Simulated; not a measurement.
# CH3F (fluoromethane): a first try and a second

Aim: a geometry optimisation of CH3F (fluoromethane) at CCSDT/MIDI (sfX2C, accuracy low).

The results are computed with an electronic-structure code.

7 further runs of the same task are left out: 1 that didn't finish, 6 set aside as unsound or not needed.

**What is known from experiment.**

The species is fluoromethane, a symmetric top of C₃ᵥ symmetry, and most of the values are compiled ones from reference works. The compiled geometry has a C–F bond of 1.383 Å, a C–H bond of 1.100 Å and an H–C–H angle of 110.6° [6]; a rounded C–F length of 139 pm is also tabulated [10]. Hard X-ray diffraction on the fluid near and above its critical point gave a C–F distance of 1.416 ± 0.008 Å, independent of density [9]. This distance, called an equilibrium one in the source, comes from a Debye-equation fit with a separate displacement parameter [9]. It exceeds the compiled 1.383 Å by 0.033 Å, about four times its stated uncertainty, and is unusually long for this molecule, so it is a poor reference for the free-molecule geometry. The rotational constant B, perpendicular to the symmetry axis, is 25536.12 MHz [8]. An older microwave value of 0.851204 cm⁻¹ [7] is about 0.07% lower on conversion; the former is preferred because it matches the well-established ground-state constant.

The C–F stretch ν₃ of the isolated monomer lies at 1048.6 cm⁻¹ in the infrared [13]. An older compiled value puts the CH₃ deformation ν₂ at 1468 cm⁻¹ [14], but this figure is closer to the degenerate deformation ν₅, which lies slightly above ν₂, so the assignment is doubtful. The electric dipole moment is given as 6.19 × 10⁻³⁰ C m [1], 1.85 D [2] and 1.858 D [3], which agree to within 0.01 D. The mean static polarisability, from the dielectric constant, is 3.30 × 10⁻⁴⁰ C² m² J⁻¹ [1].

Photoelectron spectroscopy gives an adiabatic ionisation energy of 12.54 eV and a vertical one of 13.05 eV for the 2e orbital [4]; another compilation has 12.47 eV for the first ionisation energy [5]. The vertical value is the one to set beside a calculation at the fixed geometry of the neutral molecule. Core-level binding energies from X-ray photoelectron spectroscopy are 293.6 ± 0.2 eV for C 1s and 692.4 ± 0.2 eV for F 1s [11]. The proton affinity is 598.9 kJ/mol [12], and the C–F bond strength, for dissociation into CH₃ and F, is 460 kJ/mol [10]. Relative to a static calculation, anharmonicity lowers the C–F stretch by roughly 20–30 cm⁻¹, zero-point energy lowers the bond strength by roughly 25 kJ/mol, and the dielectric polarisability includes a positive vibrational part beyond the electronic one.

The compiled ¹H NMR shifts of the methyl protons are 4.26 ppm [18], 4.3 ppm [17] and 4.5 ppm [16], and the geminal ²J(H–H) coupling is −9.6 Hz [15]; these are suited only to coarse comparison.

Sources

[1] a printed reference work, on molecular polarisabilities and hyperpolarisabilities of small molecules
[2] a printed reference work, on gas-phase electric dipole moments of small molecules
[3] a printed reference work, on permittivity and dipole moments of gases
[4] a printed reference work, on ionization energies of small gas-phase molecules
[5] a printed reference work, on gas-phase proton affinities and ionisation energies
[6] a printed reference work, on calculated and experimental geometries of small molecules
[7] a printed reference work, on microwave rotational spectroscopy of symmetric top molecules
[8] a printed reference work, on rotational energy levels of symmetric rotor molecules
[9] "The structure of fluid trifluoromethane and methylfluoride" (2000, arXiv:cond-mat/0006157)
[10] a printed reference work, on naming, properties and preparation of alkyl halides
[11] a printed reference work, on core-level binding energies of small gas molecules
[12] a printed reference work, on gas-phase proton affinities of small molecules
[13] a printed reference work, on infrared predissociation spectroscopy of size-selected molecular clusters
[14] a printed reference work, on photoelectron spectra of fluoromethanes and halogenated ethane
[15] a printed reference work, on geminal proton coupling constants in NMR spectroscopy
[16] a printed reference work, on proton NMR chemical shifts of organic groups
[17] a printed reference work, on proton NMR shifts, units and azeotrope tables
[18] a printed reference work, on proton NMR chemical shifts and substituent effects

The runs below aren't set against these values.

## (1) Starting point

The species is CH3F (5 atoms), meant as a singlet with charge 0. As SMILES, `CF`. The shape is that of a PBE0-D4/def2-TZVP optimisation. The run starts from this shape.

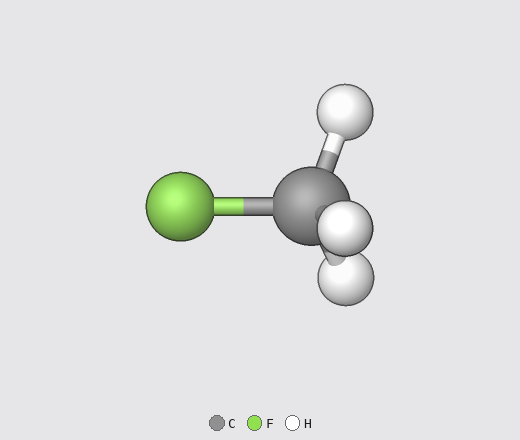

The structure, seen from a chosen angle (carbon grey, fluorine green, hydrogen white).

## (2) Try one

File job.yaml:

```yaml
crystal:
  periodic: [false, false, false]
  atoms:
    - {symbol: C, position_ang: [-0.050700, 0.032900, 0.007800]}
    - {symbol: F, position_ang: [1.094100, -0.710500, -0.168600]}
    - {symbol: H, position_ang: [-0.918700, -0.626900, -0.058000]}
    - {symbol: H, position_ang: [-0.104800, 0.796000, -0.772000]}
    - {symbol: H, position_ang: [-0.019800, 0.508500, 0.990700]}
basis:
  gaussian:
    orbitals: MIDI.json
    fitting:
      mean_field: 6-31G
hamiltonian:
  pseudopotentials:
    relativity: scalar
correlation:
  method: ccsdt
  electrons: all
  diis_vectors: 5
accuracy: low
scf:
  omitted_lower_state_checks: [cluster_reference]
relax:
  max_steps: 30
  f_tol: 0.02
```

The basis set MIDI is read from a file made from the Basis Set Exchange's data (not shown).

Launch:

```console
$ dft run job.yaml --threads 1 --pin off --max-ram 2610MiB --events-out events.jsonl --progress --plain --runs-dir runs
```

Standard output:

```text
Warning: RAYON_NUM_THREADS=1 ignored (pool sized by the plan → 1); use --threads N
The last accepted step is kept in runs//last_step.txt (removed where the run ends without a failure and the disk answers)
[... 129 lines left out ...]
Total energy: -3771.27380831 eV, -138.5917561942 hartree
[... 6 lines left out ...]
Dipole moment:    -0.312349     0.202835     0.048134 e Å
Checks for a lower state left out: cluster_reference
```

It took 16 s on 1 thread of Intel Xeon 6975P-C (Granite Rapids), shared host.

## (3) Diagnosis

The program ended normally, but the settings are unsound, so its numbers aren't properties of the molecule.

What is wrong: the fitting set doesn't suit the orbital basis or method. To mend it: integral approximation default in place of 6-31G.

## (4) Second attempt

Changes to job.yaml since step 2:

```diff
@@ -11,4 +11,2 @@
     orbitals: MIDI.json
-    fitting:
-      mean_field: 6-31G
 hamiltonian:
@@ -24,3 +22,4 @@
 relax:
-  max_steps: 30
   f_tol: 0.02
+output:
+  orbitals: {seedname: orbitals}
```

The basis set MIDI is read from a file made from the Basis Set Exchange's data (not shown).

Launch:

```console
$ dft run job.yaml --threads 1 --pin off --max-ram 2610MiB --events-out events.jsonl --progress --plain --runs-dir runs
```

Standard output (excerpt; [...] marks lines left out):

```text
Warning: RAYON_NUM_THREADS=1 ignored (pool sized by the plan → 1); use --threads N
[... 1 set-up line as earlier in the session ...]
[... 108 lines left out ...]
Total energy: -3770.10235535 eV, -138.5487060919 hartree
[... 6 lines left out ...]
Dipole moment:    -0.359836     0.233672     0.055451 e Å
Checks for a lower state left out: cluster_reference
```

It took 14 s on 1 thread of Intel Xeon 6975P-C (Granite Rapids), shared host.

Steps, from the record of the run:

```csv
step,energy from the first frame kept (eV),largest force (eV/Å)
1,0.0000,2.3686
2,-0.0635,0.7355
3,-0.0719,0.2670
4,-0.0727,0.0137
```

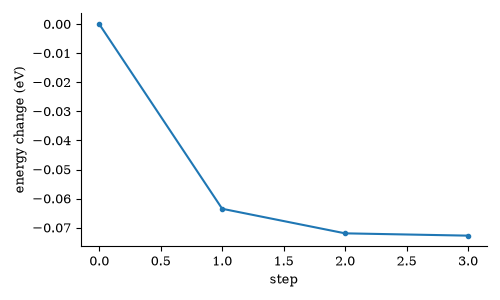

Energy along the run.

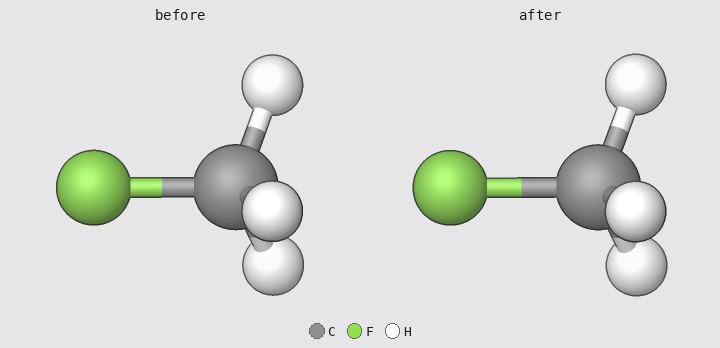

Before and after, at one scale.

After the run. Bond lengths: C1–F2 1.434 Å, C1–H3 1.103 Å, C1–H4 1.103 Å, C1–H5 1.103 Å. Angles: F2–C1–H3 109.4°, F2–C1–H4 109.4°, F2–C1–H5 109.4°, H3–C1–H4 109.6°, H3–C1–H5 109.6°, H4–C1–H5 109.6°.

## (5) Results

At CCSDT/MIDI (sfX2C, accuracy low):

| quantity | value |
| --- | --- |
| total energy at the end | -138.54871 Eh |
| dipole moment (correlated density) | 2.08 D |
| HOMO energy (Hartree–Fock orbitals) | -14.07 eV |
| LUMO energy (Hartree–Fock orbitals) | 6.30 eV |
| HOMO–LUMO gap (Hartree–Fock orbitals) | 20.36 eV |
| correlation energy | -236.6 mEh |
| T1 diagnostic | 0.007 |

**Reading.** The first attempt's energy was -1.171 eV off this one. The optimisation took 3 steps and changed the energy by -0.073 eV. Mulliken charges run from -0.35 on F2 to +0.15 on H4; they depend strongly on the basis. The accuracy setting is loose, so the last digits carry no meaning.
